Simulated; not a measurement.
# AlN: a test of stability by relaxation, part 2 of 4

The task, for AlN: break the symmetry and see whether a relaxation comes back.

DFT r2SCAN, scalar-relativistic, plane waves, PAW. Earlier steps stand in the parts before.

## 7. Relaxation of the disturbed structure

File input.yaml:

```yaml
crystal:
  lattice:
    - [-3.1066653383, 0.0, 0.0]
    - [0.0, 0.0, -4.9784048385]
    - [0.0, -5.380902208, 0.0]
  atoms:
    - { symbol: Al, position: [0.5235970253, 1.0089574199, 0.1621004646] }
    - { symbol: Al, position: [0.0235970253, 1.0089574199, 0.6621004646] }
    - { symbol: Al, position: [0.0235970253, 0.5089574199, 0.3287671312] }
    - { symbol: Al, position: [0.5235970253, 0.5089574199, 0.8287671312] }
    - { symbol: "N", position: [0.5235970253, 0.6273432247, 0.1621004646] }
    - { symbol: "N", position: [-0.1651791772, 0.5421406466, 0.6986300812] }
    - { symbol: "N", position: [0.0235970253, 0.1273432247, 0.3287671312] }
    - { symbol: "N", position: [0.5235970253, 0.1273432247, 0.8287671312] }
basis:
  ecutwfc: 500
kpoints:
  mp_grid: { grid: [8, 4, 4] }
hamiltonian:
  xc: r2scan
scf:
  occupations: { method: gaussian, width: 0.05 }
output:
  forces: true
  stress: true
  eigenvalues: true
relax:
  adjacent_minimum: "off"
  f_tol: 0.01
  max_steps: 80
  cell: { stress_tol: 0.1 }
```

Run with:

```console
dft run input.yaml --threads 1 --pin off --max-ram 2560MiB --backend cpu --events-out ev --progress --plain --runs-dir out
```

Output:

```text
Warning: RAYON_NUM_THREADS=1 ignored (pool sized by the plan → 1); use --threads N
Engine: dft, aarch64-unknown-linux-gnu
Pseudopotentials: kind: paw
Pseudopotential: Al, paw, valence charge 3, recommended cutoff 500 eV (meta_gga), Al.paw
Pseudopotential: N, paw, valence charge 5, recommended cutoff 500 eV (meta_gga), N.paw
Functional definition: r2SCAN
  parameter k0 = 0.174
  parameter k1 = 0.065
  parameter a1 = 4.9479
  exchange = r2scan_x(k0 = k0, k1 = k1, a1 = a1)
  correlation = r2scan_c
Crystal: 8 atoms, lattice volume = 83.222 Å³
Basis set: ecut = 500 eV, 2159 PW (Γ), exchange–correlation on 96×160×160 points (64 copies of the dense FFT grid, shifted against one another)
Bands: 24, of which v1, the nominal top of the filled ones, is band 16 counted from 1 (15 counted from 0)
Symmetry: 1 space group operations
Space group: P1 (ITA 1), of the structure as read, at distance tolerance 4.4e-5 Å
k-points: 68 of 128 (time reversal used)
Non-local potential: Al, projectors of the file, l = 0: 2, l = 1: 2, l = 2: 1
Non-local potential: N, projectors of the file, l = 0: 2, l = 1: 2, l = 2: 1
PAW form: soft (Blöchl's): semilocal exchange-correlation on the pseudo side does not see the compensation charge
PAW frozen core: Al, regenerated for the run's functional (the file was generated under x = pbe(κ = 0.804, μ = 0.2195149727645171), c = pbe(β = 0.06672455060314922))
PAW frozen core: N, regenerated for the run's functional (the file was generated under x = pbe(κ = 0.804, μ = 0.2195149727645171), c = pbe(β = 0.06672455060314922))
PAW one-centre angular grid: Al, 302 points (default); XC on 160 Gauss nodes
PAW one-centre angular grid: N, 302 points (default); XC on 160 Gauss nodes
Initial density: superposition of atomic densities (neutral atoms: chi_scale 0, normalization atom), corrected by the library's trained network
Initial wavefunctions: pseudopotential atomic-orbital guess
Functional: x = r2scan, c = r2scan; τ floored in thin density (d = 2e-4 eV/Å³)
SCF iter   1: F=—  HF=-3699.964763 eV  |F-HF|=—  |Δ(HF+E_count)|=         —  Δρ=1.36e-2  dr2=1.47e-1  dr2_τ=1.00e0  ethr=1.77e-3  ⟨swp⟩=7.5  Hψ=10123  notcnv=0  defer=38
preconditioner: auto → none  [insulator: Δε(μ)=3.699 eV  Ē_g=13.695 eV  σ=0.050 eV  W_gap=1.00  n_scr=10 (ndim 8)  ℏωp=23.0 eV  f_vac=0.000  D(μ)=0.00/eV (n_scr^D=0)  ε∞_Penn≈3.8]
SCF iter   2: F=—  HF=-3700.230516 eV  |F-HF|=—  |Δ(HF+E_count)|=   2.66e-1  Δρ=7.37e-3  dr2=2.67e-2  dr2_τ=4.26e-3  ethr=4.60e-4  ⟨swp⟩=3.0  Hψ=3968  notcnv=0  defer=185
SCF iter   3: F=—  HF=-3700.232336 eV  |F-HF|=—  |Δ(HF+E_count)|=   1.82e-3  Δρ=3.85e-3  dr2=7.65e-3  dr2_τ=1.20e-3  ethr=8.34e-5  ⟨swp⟩=2.3  Hψ=2696  notcnv=0  defer=185
SCF iter   4: F=—  HF=-3700.233839 eV  |F-HF|=—  |Δ(HF+E_count)|=   1.50e-3  Δρ=1.96e-3  dr2=3.34e-3  dr2_τ=4.01e-4  ethr=2.39e-5  ⟨swp⟩=2.3  Hψ=2705  notcnv=0  defer=185
SCF iter   5: F=—  HF=-3700.233310 eV  |F-HF|=—  |Δ(HF+E_count)|=   5.30e-4  Δρ=3.72e-4  dr2=1.07e-4  dr2_τ=9.04e-6  ethr=1.05e-5  ⟨swp⟩=2.4  Hψ=2330  notcnv=0  defer=185
SCF iter   6: F=—  HF=-3700.233298 eV  |F-HF|=—  |Δ(HF+E_count)|=   1.14e-5  Δρ=1.22e-4  dr2=6.10e-6  dr2_τ=7.61e-7  ethr=3.33e-7  ⟨swp⟩=2.5  Hψ=2627  notcnv=0  defer=185
SCF iter   7: F=—  HF=-3700.233301 eV  |F-HF|=—  |Δ(HF+E_count)|=   2.36e-6  Δρ=5.28e-5  dr2=1.09e-6  dr2_τ=1.59e-7  ethr=1.91e-8  ⟨swp⟩=2.2  Hψ=2483  notcnv=0  defer=185
SCF iter   8: F=—  HF=-3700.233302 eV  |F-HF|=—  |Δ(HF+E_count)|=   8.40e-7  Δρ=1.83e-5  dr2=2.19e-7  dr2_τ=3.86e-8  ethr=3.40e-9  ⟨swp⟩=2.0  Hψ=2412  notcnv=0  defer=185
SCF iter   9: F=-3700.233302 eV  HF=-3700.233302 eV  |F-HF|=8.23e-10  |Δ(HF+E_count)|=   2.76e-9  Δρ=3.55e-6  dr2=6.49e-9  dr2_τ=4.42e-10  ethr=3.13e-10  ⟨swp⟩=11.9  Hψ=8837  notcnv=0
SCF 1 converged in 9 iterations: F = -3700.233302 eV  dr2 = 6.49e-9
relax step   1: F+E_penalty+E_count = -3700.23330163 eV  Δ(F+E_penalty+E_count) = +0.000e0 eV  max|allowed force component| = 5.309e1 eV/Å  Δτ_max = 0.0000 Å  P = +44.505 GPa  Ω = 83.222 Å³  (9 SCF iters, dr2 threshold 1.00e-7 eV, accepted)
Crystal: 8 atoms, lattice volume = 83.732 Å³
Basis set: ecut = 500 eV, 2161 PW (Γ), exchange–correlation on 96×160×160 points (64 copies of the dense FFT grid, shifted against one another)
Initial density: handed on by an earlier stage of this run
Initial wavefunctions: those handed on with the density
iter 1 solved again at ethr=2.75e-3 eV; its pass at ethr=3.10e-3 eV (dr2=8.79e-1 eV) is discarded
SCF iter   1: F=—  HF=-3710.326501 eV  |F-HF|=—  |Δ(HF+E_count)|=         —  Δρ=3.56e-2  dr2=8.74e-1  dr2_τ=1.25e0  ethr=2.75e-3  ⟨swp⟩=1.2  Hψ=11229  notcnv=0
preconditioner: auto → none  [insulator: Δε(μ)=3.916 eV  Ē_g=13.741 eV  σ=0.050 eV  W_gap=1.00  n_scr=14 (ndim 8)  ℏωp=23.0 eV  f_vac=0.002  D(μ)=0.00/eV (n_scr^D=0)  ε∞_Penn≈3.8]
SCF iter   2: F=—  HF=-3710.057462 eV  |F-HF|=—  |Δ(HF+E_count)|=   2.69e-1  Δρ=1.56e-2  dr2=1.37e-1  dr2_τ=1.74e-2  ethr=2.73e-3  ⟨swp⟩=2.4  Hψ=3000  notcnv=0
SCF iter   3: F=—  HF=-3710.033275 eV  |F-HF|=—  |Δ(HF+E_count)|=   2.42e-2  Δρ=8.41e-3  dr2=5.38e-2  dr2_τ=1.24e-2  ethr=4.27e-4  ⟨swp⟩=2.5  Hψ=3420  notcnv=0  defer=195
SCF iter   4: F=—  HF=-3710.023670 eV  |F-HF|=—  |Δ(HF+E_count)|=   9.61e-3  Δρ=2.21e-3  dr2=1.97e-3  dr2_τ=3.86e-4  ethr=1.68e-4  ⟨swp⟩=2.0  Hψ=2677  notcnv=0  defer=197
SCF iter   5: F=—  HF=-3710.023917 eV  |F-HF|=—  |Δ(HF+E_count)|=   2.48e-4  Δρ=6.12e-4  dr2=2.91e-4  dr2_τ=4.24e-5  ethr=6.15e-6  ⟨swp⟩=2.1  Hψ=2288  notcnv=0  defer=197
SCF iter   6: F=—  HF=-3710.023899 eV  |F-HF|=—  |Δ(HF+E_count)|=   1.82e-5  Δρ=1.67e-4  dr2=1.24e-5  dr2_τ=2.55e-6  ethr=9.11e-7  ⟨swp⟩=2.5  Hψ=2460  notcnv=0  defer=197
SCF iter   7: F=—  HF=-3710.023901 eV  |F-HF|=—  |Δ(HF+E_count)|=   1.46e-6  Δρ=7.65e-5  dr2=2.34e-6  dr2_τ=3.62e-7  ethr=3.86e-8  ⟨swp⟩=2.2  Hψ=2405  notcnv=0  defer=197
SCF iter   8: F=-3710.023901 eV  HF=-3710.023901 eV  |F-HF|=7.37e-11  |Δ(HF+E_count)|=   2.44e-7  Δρ=2.61e-5  dr2=2.48e-7  dr2_τ=3.80e-8  ethr=2.50e-9  ⟨swp⟩=9.3  Hψ=8171  notcnv=0
SCF 2 converged in 8 iterations: F = -3710.023901 eV  dr2 = 2.48e-7
relax step   2: F+E_penalty+E_count = -3710.02390097 eV  Δ(F+E_penalty+E_count) = -9.791e0 eV  max|allowed force component| = 1.741e1 eV/Å  Δτ_max = 0.1954 Å  P = +12.591 GPa  Ω = 83.732 Å³  energy of the carried Pulay correction = -2.065e-4 eV  (8 SCF iters, dr2 threshold 8.00e-7 eV, accepted)
Crystal: 8 atoms, lattice volume = 83.420 Å³
Basis set: ecut = 500 eV, 2137 PW (Γ), exchange–correlation on 96×160×160 points (64 copies of the dense FFT grid, shifted against one another)
iter 1 solved again at ethr=1.40e-3 eV; its pass at ethr=3.10e-3 eV (dr2=4.47e-1 eV) is discarded
SCF iter   1: F=—  HF=-3712.594901 eV  |F-HF|=—  |Δ(HF+E_count)|=         —  Δρ=2.22e-2  dr2=4.48e-1  dr2_τ=1.05e0  ethr=1.40e-3  ⟨swp⟩=1.2  Hψ=10869  notcnv=0
preconditioner: auto → none  [insulator: Δε(μ)=4.435 eV  Ē_g=14.009 eV  σ=0.050 eV  W_gap=1.00  n_scr=14 (ndim 8)  ℏωp=23.0 eV  f_vac=0.000  D(μ)=0.00/eV (n_scr^D=0)  ε∞_Penn≈3.7]
SCF iter   2: F=—  HF=-3712.455712 eV  |F-HF|=—  |Δ(HF+E_count)|=   1.39e-1  Δρ=7.90e-3  dr2=3.53e-2  dr2_τ=3.54e-3  ethr=1.40e-3  ⟨swp⟩=2.9  Hψ=3132  notcnv=0
SCF iter   3: F=—  HF=-3712.450924 eV  |F-HF|=—  |Δ(HF+E_count)|=   4.79e-3  Δρ=3.59e-3  dr2=6.51e-3  dr2_τ=4.89e-4  ethr=1.10e-4  ⟨swp⟩=2.1  Hψ=2919  notcnv=0
SCF iter   4: F=—  HF=-3712.450690 eV  |F-HF|=—  |Δ(HF+E_count)|=   2.34e-4  Δρ=1.28e-3  dr2=7.85e-4  dr2_τ=1.32e-4  ethr=2.04e-5  ⟨swp⟩=2.1  Hψ=2372  notcnv=0
SCF iter   5: F=—  HF=-3712.450775 eV  |F-HF|=—  |Δ(HF+E_count)|=   8.49e-5  Δρ=4.94e-4  dr2=1.87e-4  dr2_τ=2.84e-5  ethr=2.45e-6  ⟨swp⟩=2.1  Hψ=2621  notcnv=0
SCF iter   6: F=—  HF=-3712.450747 eV  |F-HF|=—  |Δ(HF+E_count)|=   2.77e-5  Δρ=1.03e-4  dr2=3.81e-6  dr2_τ=4.00e-7  ethr=5.84e-7  ⟨swp⟩=2.4  Hψ=2401  notcnv=0
SCF iter   7: F=-3712.450748 eV  HF=-3712.450748 eV  |F-HF|=1.70e-7  |Δ(HF+E_count)|=   1.42e-6  Δρ=3.39e-5  dr2=5.97e-7  dr2_τ=8.05e-8  ethr=2.50e-9  ⟨swp⟩=6.1  Hψ=7541  notcnv=0
SCF 3 converged in 7 iterations: F = -3712.450748 eV  dr2 = 5.97e-7
relax step   3: F+E_penalty+E_count = -3712.45074825 eV  Δ(F+E_penalty+E_count) = -2.427e0 eV  max|allowed force component| = 8.561e0 eV/Å  Δτ_max = 0.1970 Å  P = +4.771 GPa  Ω = 83.420 Å³  energy of the carried Pulay correction = -8.036e-5 eV  (7 SCF iters, dr2 threshold 8.00e-7 eV, accepted)
[... 12 lines left out ...]
relax step   4: F+E_penalty+E_count = -3713.68335780 eV  Δ(F+E_penalty+E_count) = -1.233e0 eV  max|allowed force component| = 2.921e0 eV/Å  Δτ_max = 0.2000 Å  P = +1.637 GPa  Ω = 82.965 Å³  energy of the carried Pulay correction = +1.046e-4 eV  (8 SCF iters, dr2 threshold 8.00e-7 eV, accepted)
[... 11 lines left out ...]
relax step   5: F+E_penalty+E_count = -3713.94065124 eV  Δ(F+E_penalty+E_count) = -2.573e-1 eV  max|allowed force component| = 2.684e-2 eV/Å  Δτ_max = 0.1064 Å  P = +0.021 GPa  Ω = 83.230 Å³  energy of the carried Pulay correction = -3.267e-6 eV  (6 SCF iters, dr2 threshold 8.00e-7 eV, accepted)
[... 9 lines left out ...]
relax step   6: F+E_penalty+E_count = -3713.94072301 eV  Δ(F+E_penalty+E_count) = -7.178e-5 eV  max|allowed force component| = 8.322e-4 eV/Å  Δτ_max = 0.0016 Å  P = -0.001 GPa  Ω = 83.238 Å³  energy of the carried Pulay correction = -6.481e-6 eV  (5 SCF iters, dr2 threshold 4.50e-8 eV, accepted)
Initial wavefunctions: pseudopotential atomic-orbital guess (no wavefunctions were taken with the density)
iter 1 solved again at ethr=1.96e-8 eV; its pass at ethr=3.10e-3 eV (dr2=6.26e-6 eV) is discarded
SCF iter   1: F=—  HF=-3713.940725 eV  |F-HF|=—  |Δ(HF+E_count)|=         —  Δρ=5.25e-6  dr2=2.19e-8  dr2_τ=2.79e-9  ethr=1.96e-8  ⟨swp⟩=3.0  Hψ=13786  notcnv=0
SCF iter   2: F=—  HF=-3713.940725 eV  |F-HF|=—  |Δ(HF+E_count)|=   4.53e-7  Δρ=2.90e-6  dr2=5.96e-9  dr2_τ=1.09e-9  ethr=6.84e-11  ⟨swp⟩=2.0  Hψ=2663  notcnv=0
SCF iter   3: F=—  HF=-3713.940725 eV  |F-HF|=—  |Δ(HF+E_count)|=  4.36e-10  Δρ=1.45e-6  dr2=8.17e-10  dr2_τ=6.83e-11  ethr=1.86e-11  ⟨swp⟩=2.4  Hψ=2389  notcnv=0
SCF iter   4: F=-3713.940725 eV  HF=-3713.940725 eV  |F-HF|=9.60e-11  |Δ(HF+E_count)|=  8.31e-10  Δρ=4.52e-7  dr2=1.99e-10  dr2_τ=1.56e-11  ethr=1.00e-12  ⟨swp⟩=5.0  Hψ=5837  notcnv=0
SCF 7 converged in 4 iterations: F = -3713.940725 eV  dr2 = 1.99e-10
relax step   7: F+E_penalty+E_count = -3713.94072502 eV  Δ(F+E_penalty+E_count) = -2.000e-6 eV  max|allowed force component| = 8.822e-4 eV/Å  Δτ_max = 0.0000 Å  P = -0.028 GPa  Ω = 83.238 Å³  stress off target by 3.05e-2 GPa  SCF on the basis re-selected at this cell (its energy is not comparable with the rows above)  (4 SCF iters)
basis re-selected at this cell: Δ(F+E_penalty+E_count) = -2.000e-6 eV, ΔP = -0.027 GPa vs the last step (what re-selecting the basis moved, of the pressure what is left beyond the Pulay correction that the steps carried, after the strain that the cell walked since its last selection, with what the two solves' SCF thresholds leave and, on support functions, any second-order correction that the steps lacked; it is no measure of the basis error at this ecutwfc). This SCF's stress stands 3.05e-2 GPa from its target on what of the cell is left free (relax.cell.stress_tol is 1.00e-1 GPa) and its largest allowed force component is 8.82e-4 eV/Å (relax.f_tol is 1.00e-2 eV/Å): within both
SCF converged after 4 iterations
Free energy (F): -3713.940725 eV
Harris-Foulkes:  -3713.940725 eV  (|F-HF|=9.60e-11)
Internal energy: -3713.940725 eV  (E = F + TS)
E sigma→0 (E₀):  -3713.940725 eV
Fermi energy:    9.366543 eV
--- Per-component energies (eV) ---
  E_band       = 46.256131
  E_kinetic    = 642.709429
  E_local      = -897.451348  (includes V_loc(G=0)·N_el)
  E_nonlocal   = 217.038950
  E_hartree    = 314.716707
  E_xc         = -395.641212
  E_vxc        = -476.968177  (∫ρ·V_xc dr)
  E_paw        = -2409.867637  (= ΣΔE_a)
  E_vpaw       = -94.112104  (= ΣTr[D̂ρ^β])
  E_aug_tail   = 0.000076  (compensation charges beyond the density's cutoff)
  E_vtau       = 25.605956  (kinetic-family band-sum trace: ∫τ·v_τ [+ j·A + Jᵃ·Aᵃ] dr)
  E_ewald      = -1185.086998
  E_core_change = -0.358691  (= ΣΔE_core)
  E_smearing   = -0.000000  (= −TS)
  E_closure    = -0.000000  (closes the sum)
  Σ components = -3713.940725   (vs F -3713.940725, Δ=0.00e0)
--- Forces (eV/Å), atoms counted from 1 ---
  atom   1  Al     0.00001848     0.00027449    -0.00048934
  atom   2  Al    -0.00007779    -0.00032405     0.00003696
  atom   3  Al     0.00014118    -0.00026679    -0.00009091
  atom   4  Al     0.00039816     0.00053149     0.00027043
  atom   5  N      0.00011476    -0.00031185     0.00030551
  atom   6  N     -0.00088215     0.00029488     0.00054543
  atom   7  N      0.00021234     0.00022703     0.00000006
  atom   8  N      0.00007519    -0.00042511     0.00014641
  max |Σ_I F_I| component: 7.25e-4 eV/Å
--- Stress (GPa, compression-positive) ---
       -0.030325      -0.000508       0.000541
       -0.000508      -0.026251      -0.000181
        0.000541      -0.000181      -0.026326
  P = ⅓ Tr σ = -0.0276 GPa (-0.276 kbar)
--- Band table (eV; the first three rows and the last of 68) ---
  k-point 0: bands = ["-9.0536", "-7.1129", "-6.9398", "-6.4270", "0.8591", "1.4122", "2.7065", "3.5391", "4.7858", "5.1576", "6.0414", "6.0417", "6.2171", "6.7040", "6.7041", "6.9274", "11.8057", "13.3811", "13.4977", "14.4527", "15.9594", "18.1726", "18.5267", "18.6554"]
  k-point 1: bands = ["-8.8553", "-7.5698", "-6.8308", "-6.3919", "1.1001", "1.9725", "2.7964", "3.2103", "4.9307", "5.1759", "5.7829", "5.7940", "5.8885", "6.3012", "6.6661", "6.8345", "12.6427", "13.7681", "13.9255", "15.2006", "15.8226", "17.5856", "17.8990", "18.1871"]
  k-point 2: bands = ["-8.3050", "-8.3049", "-6.5755", "-6.5753", "1.7911", "1.7913", "3.4370", "3.4370", "4.4376", "4.4377", "5.3190", "5.3192", "6.4846", "6.4848", "6.4989", "6.4991", "13.8475", "13.8475", "15.3255", "15.3256", "15.8244", "15.8246", "17.9404", "17.9406"]
  k-point 67: bands = ["-6.7478", "-6.7477", "-6.7476", "-6.7475", "1.2643", "1.2644", "1.2645", "1.2645", "5.4263", "5.4264", "5.4265", "5.4266", "5.5328", "5.5329", "5.5330", "5.5331", "12.9262", "12.9262", "12.9263", "12.9264", "17.0821", "17.0822", "17.0823", "17.0824"]
--- Relaxed structure (6 steps of the walk, 6 accepted, 1 SCFs on fresh bases) ---
  F+E_penalty+E_count = -3713.94072502 eV   max|allowed force component| = 8.822e-4 eV/Å   (the final SCF, on the basis selected at the relaxed cell)
  cell:  # Å, volume = 83.2383 Å³
    - [-3.1068992333080807, 7.939407907037801e-6, 2.999792309963728e-6]
    - [4.807141717617597e-6, -6.528720745709449e-6, -4.978718219165718]
    - [1.3751457876878956e-5, -5.381188927978846, -7.0565590818018366e-6]
  atoms:
    - { symbol: Al, position: [0.5000097465157594, 0.9982999985061908, 0.16666564713606566] }
    - { symbol: Al, position: [-4.857629960966141e-6, 0.998308154679884, 0.6666631014839214] }
    - { symbol: Al, position: [7.559675982682256e-6, 0.4983029599622106, 0.33333463348906617] }
    - { symbol: Al, position: [0.49999211224315626, 0.4983092731870532, 0.833338231222445] }
    - { symbol: N, position: [0.5000064751957561, 0.6166933669671487, 0.16666986023198221] }
    - { symbol: N, position: [-2.2591946519938675e-5, 0.6166988994446697, 0.6666726448419743] }
    - { symbol: N, position: [1.3372233154363737e-5, 0.11669136472526703, 0.33332926418574765] }
    - { symbol: N, position: [0.499998183612672, 0.11669598282757657, 0.833326617208798] }
```

Run time: 3.7 min. Hardware: 1 thread of Arm Neoverse V2, shared host; peak memory 0.51 GiB.

Relaxation path:

| step | E - E(step 1) (eV/cell) | largest force component (eV/Å) | pressure (GPa) | volume (Å³) |
| --- | --- | --- | --- | --- |
| 1 | 0.0000 | 53.0892 | 44.51 | 83.22 |
| 2 | -9.7906 | 17.4098 | 12.59 | 83.73 |
| 3 | -12.2174 | 8.5608 | 4.77 | 83.42 |
| 4 | -13.4501 | 2.9213 | 1.64 | 82.97 |
| 5 | -13.7073 | 0.0268 | 0.02 | 83.23 |
| 6 | -13.7074 | 0.0008 | 0.00 | 83.24 |
| 7 | -13.7074 | 0.0009 | -0.03 | 83.24 |

Step 1 is the start. Step 7 repeats the geometry before it on a plane-wave basis chosen anew for that cell, so its energy need not be comparable with the rows above.

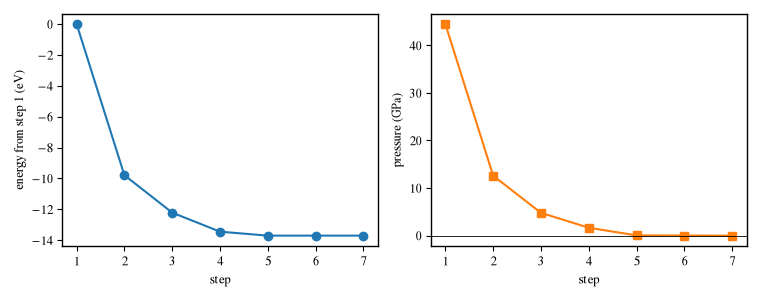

Energy and pressure along the relaxation.

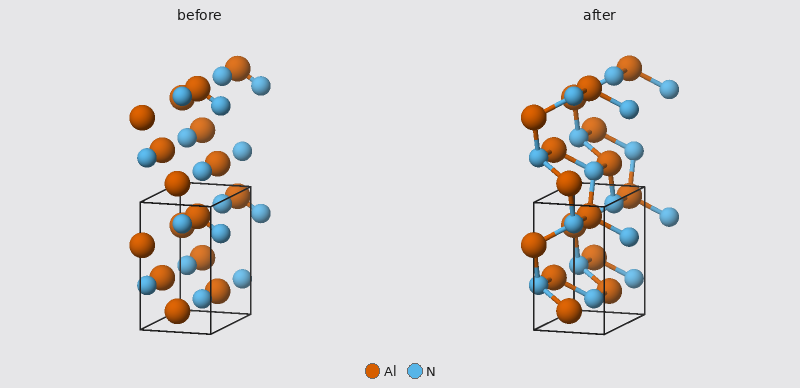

The structure before (left) and after (right) the relaxation, drawn at the same scale.

|  | before | after | change |
| --- | --- | --- | --- |
| a (Å) | 3.107 | 3.107 | 0.0 % |
| b (Å) | 4.978 | 4.979 | 0.0 % |
| c (Å) | 5.381 | 5.381 | 0.0 % |
| volume (Å³/atom) | 10.40 | 10.40 | 0.0 % |
| shortest distance (Å) | 1.205 | 1.888 | +56.7 % |
| space group (0.01 Å) | P1 | P6_3mc | changed |

(Part 2 of 4 ends here.)
